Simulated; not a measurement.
# BN (hexagonal boron nitride): relaxing cell and atoms and phonons

The task, for BN (hexagonal boron nitride): 6 runs in a chain (relaxing cell and atoms and phonons).

Computed with an electronic-structure code (DFT PBE+D3(BJ), scalar-relativistic, plane waves, PAW, unless a step's input says otherwise).

**The experiment to reproduce.**

Q: Is the gap direct or indirect, and at what energy does it appear?

A: In bulk crystals it is indirect. Photoluminescence at 8 K from crystals grown at high pressure and temperature shows phonon-assisted lines at 5.76, 5.79, 5.86 and 5.89 eV, which the authors take as proof of an indirect gap [3]. Reflectance of a bulk crystal at 10 K has a maximum at 6.1 eV, assigned to direct excitons [6]. A film laid down on sapphire by pulsed laser deposition absorbs most strongly near 214 nm at room temperature, and a Tauc plot was read as a direct gap of about 5.95 eV [8]. That reading is doubtful as a band gap, since the Tauc construction assumes band-to-band absorption without excitonic effects and the edge here is strongly excitonic. An exciton lies below the quasiparticle gap of its own kind, direct or indirect, by its binding energy, some tenths of an eV, and the phonon-assisted lines lie lower still by the energy of the emitted phonon.

Q: How wide are the valence bands?

A: Angle-resolved photoemission at 25 K, on a bulk-like flake exfoliated onto Nb-doped TiO₂, gives 6.8 eV for the π band and 19.4 eV for the π and σ bands together [5].

Q: What are the zone-centre phonon frequencies?

A: The high-frequency in-plane E₂g Raman mode lies at 1366.6 ± 0.2 cm⁻¹ as a mean over six bulk crystals [1], and at 1365.46 ± 0.04 cm⁻¹ in a floating-zone crystal of natural isotopic composition at 295 K [2]. The difference of 1.1 cm⁻¹ exceeds both stated errors and may come from spectrometer calibration. The interlayer shear mode of the same floating-zone crystal is at 51.78 ± 0.09 cm⁻¹ [2]. The infrared-active in-plane E₁u TO mode, fitted to room-temperature reflectance of three epitaxial films on sapphire between 8 and 60 nm thick, falls between 1367.15 and 1368.66 cm⁻¹ [7]; strain may contribute to this spread.

Q: How strongly do the layers bind?

A: Force microscopy on small mesas in ambient air at room temperature gives a cohesion energy of 0.326 ± 0.026 J/m² when the layers are pulled apart and 0.372 ± 0.015 J/m² when they are sheared [4]. The authors suggest that a little friction raises the shear result [4]. The first value is therefore the better one to set beside a calculated interlayer binding energy.

Q: What does pressure do?

A: Earlier work quoted in [3] found that the absorption edge moves down by 36 ± 1 meV/GPa up to 2.3 GPa. Other earlier measurements, also quoted there, show the high- and low-frequency E₂g modes rising by about 4 and 5 cm⁻¹/GPa between 0 and 11 GPa, and place the change to wurtzite BN near 13 GPa [3]. That pressure probably marks a kinetic onset on compression, so it is not a test of the enthalpy crossing between the two phases.

Sources

[1] "Raman Signature and Phonon Dispersion of Atomically Thin Boron Nitride" (2020, arXiv:2008.01656)
[2] "Growth of hexagonal BN crystals by traveling-solvent floating zone" (2024, arXiv:2412.17195)
[3] "Spontaneous emission of color centers at 4eV in hexagonal boron nitride under hydrostatic pressure" (2019, arXiv:1905.07985)
[4] "Direct measurements of interfacial adhesion in 2D materials and van der Waals heterostructures in ambient air" (2020, doi:10.1038/s41467-020-19411-7)
[5] "Electronic Structure of Exfoliated and Epitaxial Hexagonal Boron Nitride" (2018, arXiv:1807.11252)
[6] "Direct band-gap crossover in epitaxial monolayer boron nitride" (2019, doi:10.1038/s41467-019-10610-5)
[7] "Temperature induced giant shift of phonon energy in epitaxial boron nitride layers" (2022, arXiv:2204.12905)
[8] "Unidirectional domain growth of hexagonal boron nitride thin films" (2022, arXiv:2208.09469)

The values used for the comparison:

A printed reference work, textbook reports, for a bulk crystal of BN: lattice constant a 2.504 Å; lattice constant c 6.6612 Å.

The runs below are set against these values where they give the same quantity.

### 1 The system as given

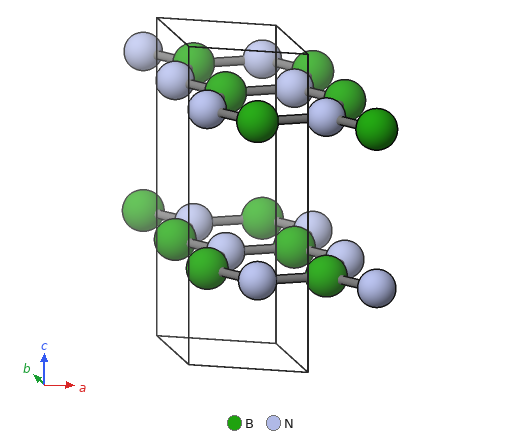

The starting structure, seen slightly off an axis (boron green, nitrogen light blue). 2×3×1 cells are drawn.

Coordinates:

```xyz
4
Lattice="2.5040 0.0000 0.0000 -1.2520 2.1685 0.0000 0.0000 0.0000 6.6610" Properties=species:S:1:pos:R:3 pbc="T T T"
B     0.0000    1.4457    1.6652
N     1.2520    0.7228    1.6652
N     0.0000    1.4457    4.9957
B     1.2520    0.7228    4.9957
```

### 2 Relaxing cell and atoms: BN (hexagonal boron nitride), no spin

The input, input.yaml:

```yaml
crystal:
  lattice:
    - [2.504, 0.0, 0.0]
    - [-1.252, 2.1685276111, 0.0]
    - [0.0, 0.0, 6.661]
  atoms:
    - { symbol: B, position: [0.3333333333, 0.6666666667, 0.25] }
    - { symbol: "N", position: [0.6666666667, 0.3333333333, 0.25] }
    - { symbol: "N", position: [0.3333333333, 0.6666666667, 0.75] }
    - { symbol: B, position: [0.6666666667, 0.3333333333, 0.75] }
scf:
  occupations: { method: fixed }
output:
  forces: true
  stress: true
  eigenvalues: true
  write_density: true
  write_potential: true
  elf: true
  volumetric_format: npy
hamiltonian:
  xc: pbe
  dispersion: d3bj
kpoints:
  mp_grid: { grid: [12, 12, 4] }
basis:
  ecutwfc: 560
relax:
  f_tol: 0.002
  max_steps: 60
  cell: { stress_tol: 0.005 }
```

Launch:

```
$ dft run input.yaml --threads 4 --pin off --max-ram 8192MiB --backend cpu --events-out ev --progress --plain --runs-dir out
```

Standard output (excerpt; [...] marks lines left out):

```text
Warning: RAYON_NUM_THREADS=4 ignored (pool sized by the plan → 4); use --threads N
[...]
Pseudopotentials: kind: paw
Pseudopotential: B, paw, valence charge 3, recommended cutoff 420 eV (normal), B.paw
Pseudopotential: N, paw, valence charge 5, recommended cutoff 420 eV (normal), N.paw
Functional definition: PBE
[...]
Crystal: 4 atoms, lattice volume = 36.169 Å³
Basis set: ecut = 560 eV, 1069 PW (Γ), exchange–correlation on 40×40×108 points (8 copies of the dense FFT grid, shifted against one another)
Bands: 12, of which v1, the nominal top of the filled ones, is band 8 counted from 1 (7 counted from 0)
Symmetry: 24 space group operations
Space group: P63/mmc (ITA 194), of the structure as read, at distance tolerance 3.3e-5 Å
k-points: 57 of 576
[...]
SCF iter   1: F=—  HF=-1085.382547 eV  |F-HF|=—  |Δ(HF+E_count)|=         —  Δρ=1.66e-3  dr2=2.13e-4  ethr=1.77e-3  ⟨swp⟩=5.1  Hψ=3629  notcnv=0  defer=104
[...]
relax step   1: F+E_penalty+E_count = -1085.38373250 eV  Δ(F+E_penalty+E_count) = +0.000e0 eV  max|allowed force component| = 2.995e-16 eV/Å  Δτ_max = 0.0000 Å  P = +0.667 GPa  Ω = 36.169 Å³  (6 SCF iters, dr2 threshold 1.00e-7 eV, accepted)
[...]
SCF converged after 6 iterations
Free energy (F): -1085.384117 eV
[...]
E sigma→0 (E₀):  -1085.384117 eV
Fermi energy:    4.762565 eV
[...]
--- Forces (eV/Å), atoms counted from 1 ---
  atom   1  B      0.00000000     0.00000000     0.00000000
  atom   2  N     -0.00000000    -0.00000000     0.00000000
  atom   3  N      0.00000000     0.00000000     0.00000000
  atom   4  B      0.00000000    -0.00000000     0.00000000
[...]
--- Stress (GPa, compression-positive) ---
       -0.003034      -0.000000       0.000000
       -0.000000      -0.003034       0.000000
        0.000000       0.000000      -0.000678
  P = ⅓ Tr σ = -0.0022 GPa (-0.022 kbar)
--- Band table (eV; the first three rows and the last of 57) ---
  k-point 0: bands = ["-13.0178", "-12.7154", "-1.4497", "0.7111", "3.4299", "3.4299", "3.4684", "3.4684", "10.0478", "15.1080", "16.3116", "16.3116"]
[...]
--- Relaxed structure (3 steps of the walk, 3 accepted, 1 SCFs on fresh bases) ---
  F+E_penalty+E_count = -1085.38411723 eV   max|allowed force component| = 8.142e-16 eV/Å   (the final SCF, on the basis selected at the relaxed cell)
  cell:  # Å, volume = 36.0073 Å³
    - [2.5065242294112933, 0.0, 0.0]
    - [-1.2532621147056466, 2.1707136578713944, 0.0]
    - [0.0, 0.0, 6.617833665052597]
  atoms:
    - { symbol: B, position: [0.33333333333333326, 0.6666666666666665, 0.24999999999999997] }
    - { symbol: N, position: [0.6666666666666665, 0.33333333333333326, 0.24999999999999997] }
    - { symbol: N, position: [0.33333333333333326, 0.6666666666666665, 0.7499999999999998] }
    - { symbol: B, position: [0.6666666666666665, 0.33333333333333326, 0.7499999999999998] }
```

Run time: 5.4 s. Hardware: 4 threads of Arm Neoverse N1, shared host; peak memory 0.35 GiB.

Step by step:

| step | E - E(step 1) (eV/cell) | largest force component (eV/Å) | pressure (GPa) | volume (Å³) |
| --- | --- | --- | --- | --- |
| 1 | 0.0000 | 0.0000 | 0.67 | 36.17 |
| 2 | -0.0003 | 0.0000 | 0.24 | 36.08 |
| 3 | -0.0004 | 0.0000 | 0.00 | 36.01 |
| 4 | -0.0004 | 0.0000 | 0.00 | 36.01 |

Step 1 is the start. Step 4 repeats the geometry before it on a plane-wave basis chosen anew for that cell, so its energy need not be comparable with the rows above.

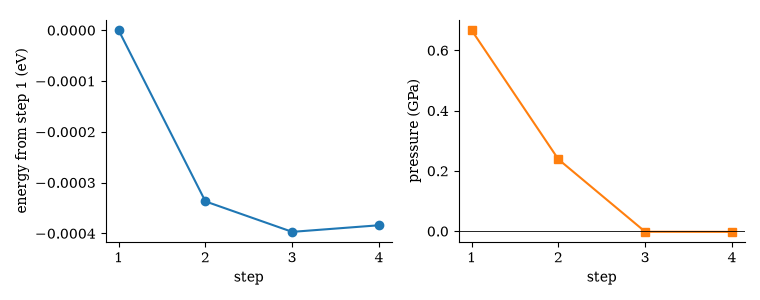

Energy and pressure along the relaxation.

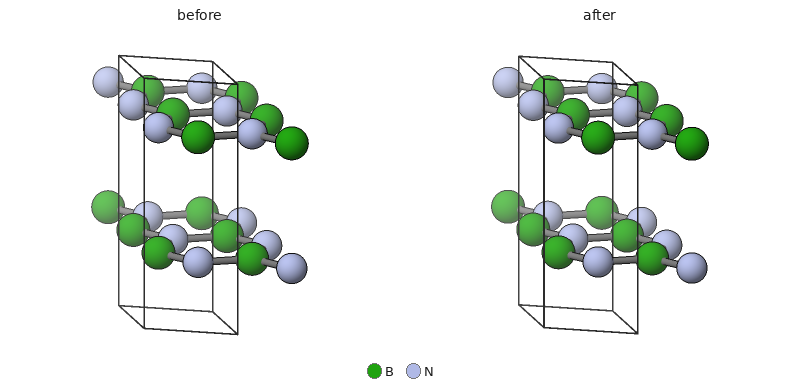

Before and after, at one scale. The change is too small to see at this scale.

|  | before | after | change |
| --- | --- | --- | --- |
| a (Å) | 2.504 | 2.507 | +0.1 % |
| b (Å) | 2.504 | 2.507 | +0.1 % |
| c (Å) | 6.661 | 6.618 | -0.6 % |
| volume (Å³/atom) | 9.04 | 9.00 | -0.4 % |
| shortest distance (Å) | 1.446 | 1.447 | +0.1 % |
| space group (0.01 Å) | P6_3/mmc | P6_3/mmc | same |

The run keeps the 24 symmetry operations of the start, so it could not have lowered the symmetry.

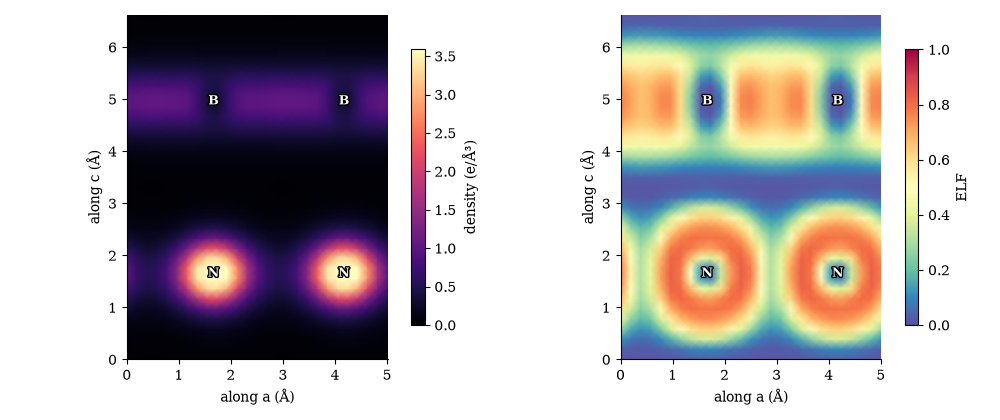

Density (left) and ELF (right) in a lattice plane of the grid's cell (edges 2.51 and 6.62 Å, at 0.333 of the third edge), which holds N and B. Only atoms in the plane are labelled. Both are smooth fields of the valence electrons: close to the nuclei they are not physical.

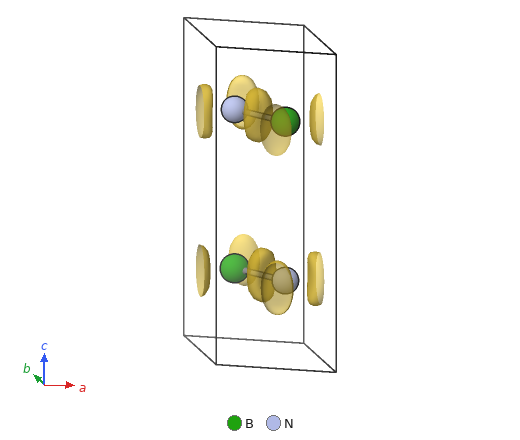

Surface of ELF = 0.85, drawn in one cell.

The highest ELF values outside the cores: 0.92 on the N–B line, 0.7 Å from N.

### 3 Phonons

It takes the final geometry of step 2.

The input, input.yaml:

```yaml
crystal:
  lattice:
    - [2.5065242294, 0.0, 0.0]
    - [-1.2532621147, 2.1707136579, 0.0]
    - [0.0, 0.0, 6.6178336651]
  atoms:
    - { symbol: B, position: [0.3333333333, 0.6666666667, 0.25] }
    - { symbol: "N", position: [0.6666666667, 0.3333333333, 0.25] }
    - { symbol: "N", position: [0.3333333333, 0.6666666667, 0.75] }
    - { symbol: B, position: [0.6666666667, 0.3333333333, 0.75] }
scf:
  occupations: { method: fixed }
output:
  eigenvalues: true
hamiltonian:
  xc: pbe
  dispersion: d3bj
kpoints:
  mp_grid: { grid: [12, 12, 4] }
basis:
  ecutwfc: 560
phonons:
  method: dfpt
  dielectric: false
  eigenvectors: true
  rigid_motions: translations
  masses: [{ species: B, mass: 10.811 }, { species: "N", mass: 14.007 }]
```

Launch:

```
$ dft run input.yaml --threads 4 --pin off --max-ram 8192MiB --backend cpu --events-out ev --progress --plain --runs-dir out
```

Standard output (excerpt; [...] marks lines left out):

```text
Warning: RAYON_NUM_THREADS=4 ignored (pool sized by the plan → 4); use --threads N
zone centre: on kpoints.mp_grid the ground state, and the responses unless they are solved on pairs of k-points, stand on 129 of the mesh's 576 k-points, reduced under 4 symmetry operations, with k and −k counted as one. Each operation leaves every solved displacement unchanged or reverses it
[...]
Pseudopotentials: kind: paw
Pseudopotential: B, paw, valence charge 3, recommended cutoff 420 eV (normal), B.paw
Pseudopotential: N, paw, valence charge 5, recommended cutoff 420 eV (normal), N.paw
Functional definition: PBE
[...]
Crystal: 4 atoms, lattice volume = 36.007 Å³
Basis set: ecut = 560 eV, 1069 PW (Γ), exchange–correlation on 40×40×108 points (8 copies of the dense FFT grid, shifted against one another)
Bands: 12, of which v1, the nominal top of the filled ones, is band 8 counted from 1 (7 counted from 0)
[...]
  k-point 0: bands = ["-13.0178", "-12.7154", "-1.4497", "0.7111", "3.4299", "3.4299", "3.4684", "3.4684", "10.0478", "15.1080", "16.3116", "16.3116"]
[...]
--- Phonons (Γ-DFPT): 4 representative perturbations + reference, on 129 of 576 k-points (Σ response iterations 12) ---
  k mesh reduced under 4 symmetry operations, with k and −k counted as one. Each operation leaves every solved displacement unchanged or reverses it
  ASR residual: 4.347e-4 → 0.000e0 eV/Å²; symmetrization residual: 5.415e-7 eV/Å²
  pairwise dispersion correction: d3bj (s6 = 1.0, s8 = 0.7875, a1 = 0.4289, a2_bohr = 4.4407), with the weights of each atom's references fixed at the reference crystal's, and the forces and stress that the weights' published response gives there kept as a pressure on the atom's counted [...]
  ASR residual per site (eV/Å²): 1.47e-4 4.35e-4 4.35e-4 1.47e-4
  Γ frequencies (cm⁻¹): 0.00 0.00 0.00 46.23 46.23 118.57 742.55 794.87 1353.34 1353.34 1353.37 1353.37
  non-analytic LO–TO correction: not included (Born effective charges unavailable; polar crystals: no LO–TO splitting at Γ)
```

It took 15 s on 4 threads of Arm Neoverse N1, shared host; peak memory 0.56 GiB.

The optical modes at Γ, the three translations left out (i: imaginary):

| cm⁻¹ | modes |
| --- | --- |
| 46 | 2 |
| 119 | 1 |
| 743 | 1 |
| 795 | 1 |
| 1353 | 4 |

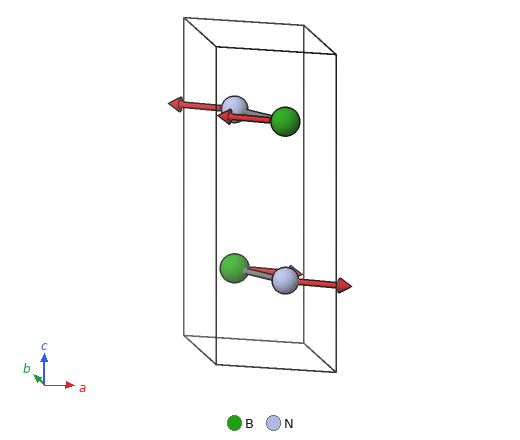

Displacements in the lowest optical mode (46 cm⁻¹), as red arrows in proportion to each atom's move. It is one member of a degenerate level, so its direction within the level is arbitrary.

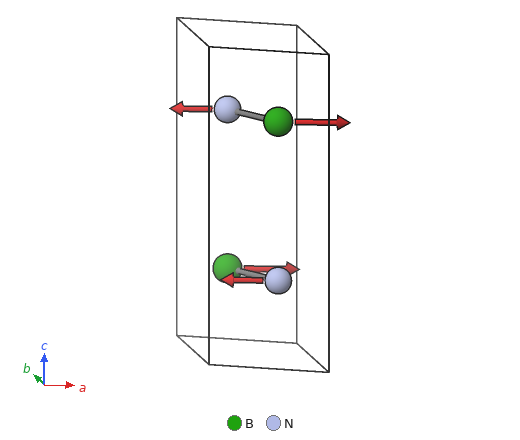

Displacements in the highest mode (1353 cm⁻¹), as red arrows in proportion to each atom's move. It is one member of a degenerate level, so its direction within the level is arbitrary.

### 4 Phonons

It takes the final geometry of step 2.

Edit input.yaml of step 3 so:

```diff
@@ -26,2 +26,2 @@
   rigid_motions: translations
-  masses: [{ species: B, mass: 10.811 }, { species: "N", mass: 14.007 }]
+  masses: [{ species: B, mass: 10.01294 }, { species: "N", mass: 14.00307 }]
```

Launch:

```
$ dft run input.yaml --threads 4 --pin off --max-ram 8192MiB --backend cpu --events-out ev --progress --plain --runs-dir out
```

Standard output (excerpt; [...] marks lines left out):

```text
Warning: RAYON_NUM_THREADS=4 ignored (pool sized by the plan → 4); use --threads N
zone centre: on kpoints.mp_grid the ground state, and the responses unless they are solved on pairs of k-points, stand on 129 of the mesh's 576 k-points, reduced under 4 symmetry operations, with k and −k counted as one. Each operation leaves every solved displacement unchanged or reverses it
[...]
Pseudopotentials: kind: paw
Pseudopotential: B, paw, valence charge 3, recommended cutoff 420 eV (normal), B.paw
Pseudopotential: N, paw, valence charge 5, recommended cutoff 420 eV (normal), N.paw
Functional definition: PBE
[...]
Crystal: 4 atoms, lattice volume = 36.007 Å³
Basis set: ecut = 560 eV, 1069 PW (Γ), exchange–correlation on 40×40×108 points (8 copies of the dense FFT grid, shifted against one another)
Bands: 12, of which v1, the nominal top of the filled ones, is band 8 counted from 1 (7 counted from 0)
[...]
  k-point 0: bands = ["-13.0178", "-12.7154", "-1.4497", "0.7111", "3.4299", "3.4299", "3.4684", "3.4684", "10.0478", "15.1080", "16.3116", "16.3116"]
[...]
--- Phonons (Γ-DFPT): 4 representative perturbations + reference, on 129 of 576 k-points (Σ response iterations 12) ---
  k mesh reduced under 4 symmetry operations, with k and −k counted as one. Each operation leaves every solved displacement unchanged or reverses it
  ASR residual: 4.345e-4 → 0.000e0 eV/Å²; symmetrization residual: 6.194e-7 eV/Å²
  pairwise dispersion correction: d3bj (s6 = 1.0, s8 = 0.7875, a1 = 0.4289, a2_bohr = 4.4407), with the weights of each atom's references fixed at the reference crystal's, and the forces and stress that the weights' published response gives there kept as a pressure on the atom's counted [...]
  ASR residual per site (eV/Å²): 1.48e-4 4.35e-4 4.35e-4 1.48e-4
  Γ frequencies (cm⁻¹): 0.00 0.00 0.00 47.00 47.00 120.55 759.12 812.46 1383.50 1383.50 1383.55 1383.55
  non-analytic LO–TO correction: not included (Born effective charges unavailable; polar crystals: no LO–TO splitting at Γ)
```

Run time: 15 s. Hardware: 4 threads of Arm Neoverse N1, shared host; peak memory 0.57 GiB.

The optical modes at Γ, the three translations left out (i: imaginary):

| cm⁻¹ | THz | modes |
| --- | --- | --- |
| 47 | 1.41 | 2 |
| 121 | 3.61 | 1 |
| 759 | 22.76 | 1 |
| 812 | 24.36 | 1 |
| 1384 | 41.48 | 4 |

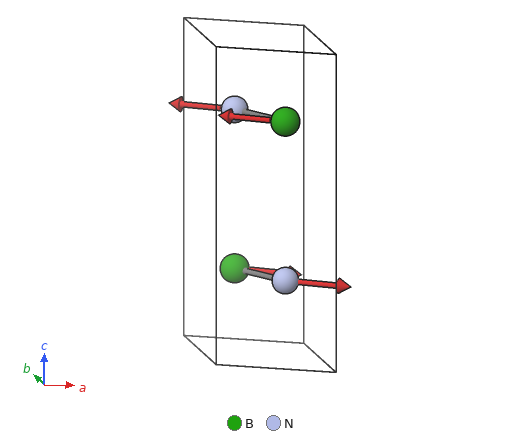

Displacements in the lowest optical mode (47 cm⁻¹), as red arrows in proportion to each atom's move. It is one member of a degenerate level, so its direction within the level is arbitrary.

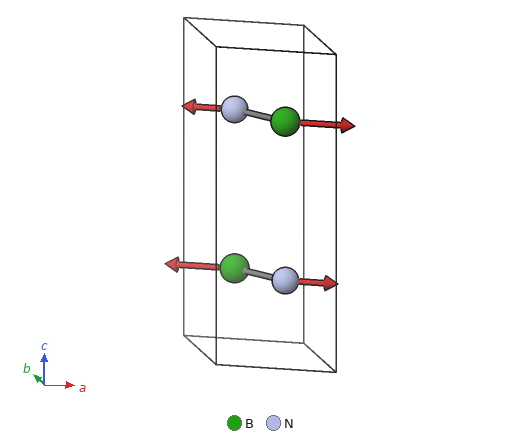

Displacements in the highest mode (1384 cm⁻¹), as red arrows in proportion to each atom's move. It is one member of a degenerate level, so its direction within the level is arbitrary.

### 5 Phonons

It takes the final geometry of step 2.

Edit input.yaml of step 4 so:

```diff
@@ -26,2 +26,2 @@
   rigid_motions: translations
-  masses: [{ species: B, mass: 10.01294 }, { species: "N", mass: 14.00307 }]
+  masses: [{ species: B, mass: 11.00931 }, { species: "N", mass: 14.00307 }]
```

Launch:

```
$ dft run input.yaml --threads 4 --pin off --max-ram 8192MiB --backend cpu --events-out ev --progress --plain --runs-dir out
```

Standard output (excerpt; [...] marks lines left out):

```text
Warning: RAYON_NUM_THREADS=4 ignored (pool sized by the plan → 4); use --threads N
zone centre: on kpoints.mp_grid the ground state, and the responses unless they are solved on pairs of k-points, stand on 129 of the mesh's 576 k-points, reduced under 4 symmetry operations, with k and −k counted as one. Each operation leaves every solved displacement unchanged or reverses it
[...]
Pseudopotentials: kind: paw
Pseudopotential: B, paw, valence charge 3, recommended cutoff 420 eV (normal), B.paw
Pseudopotential: N, paw, valence charge 5, recommended cutoff 420 eV (normal), N.paw
Functional definition: PBE
[...]
Crystal: 4 atoms, lattice volume = 36.007 Å³
Basis set: ecut = 560 eV, 1069 PW (Γ), exchange–correlation on 40×40×108 points (8 copies of the dense FFT grid, shifted against one another)
Bands: 12, of which v1, the nominal top of the filled ones, is band 8 counted from 1 (7 counted from 0)
[...]
  k-point 0: bands = ["-13.0178", "-12.7154", "-1.4497", "0.7111", "3.4299", "3.4299", "3.4684", "3.4684", "10.0478", "15.1080", "16.3116", "16.3116"]
[...]
--- Phonons (Γ-DFPT): 4 representative perturbations + reference, on 129 of 576 k-points (Σ response iterations 12) ---
  k mesh reduced under 4 symmetry operations, with k and −k counted as one. Each operation leaves every solved displacement unchanged or reverses it
  ASR residual: 4.347e-4 → 0.000e0 eV/Å²; symmetrization residual: 5.097e-7 eV/Å²
  pairwise dispersion correction: d3bj (s6 = 1.0, s8 = 0.7875, a1 = 0.4289, a2_bohr = 4.4407), with the weights of each atom's references fixed at the reference crystal's, and the forces and stress that the weights' published response gives there kept as a pressure on the atom's counted [...]
  ASR residual per site (eV/Å²): 1.47e-4 4.35e-4 4.35e-4 1.47e-4
  Γ frequencies (cm⁻¹): 0.00 0.00 0.00 46.05 46.05 118.10 738.82 790.91 1346.54 1346.54 1346.55 1346.55
  non-analytic LO–TO correction: not included (Born effective charges unavailable; polar crystals: no LO–TO splitting at Γ)
```

Wall time 15 s (4 threads of Arm Neoverse N1, shared host); peak memory 0.57 GiB.

The optical modes at Γ, the three translations left out (i: imaginary):

| cm⁻¹ | THz | modes |
| --- | --- | --- |
| 46 | 1.38 | 2 |
| 118 | 3.54 | 1 |
| 739 | 22.15 | 1 |
| 791 | 23.71 | 1 |
| 1347 | 40.37 | 4 |

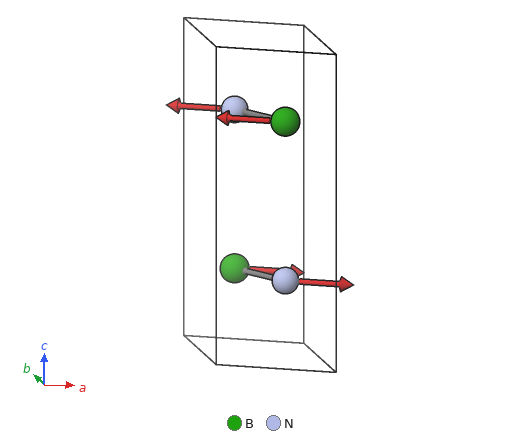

Displacements in the lowest optical mode (46 cm⁻¹), as red arrows in proportion to each atom's move. It is one member of a degenerate level, so its direction within the level is arbitrary.

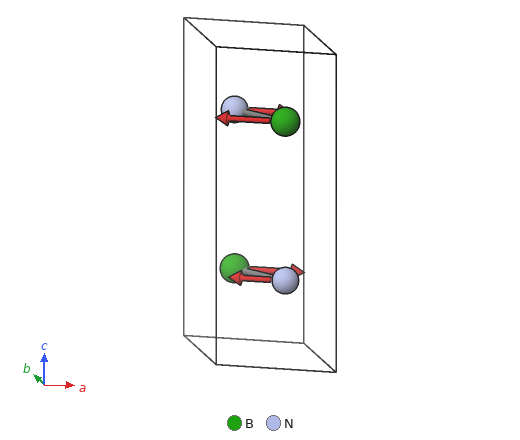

Displacements in the highest mode (1347 cm⁻¹), as red arrows in proportion to each atom's move. It is one member of a degenerate level, so its direction within the level is arbitrary.

[end of part 1 of 2]
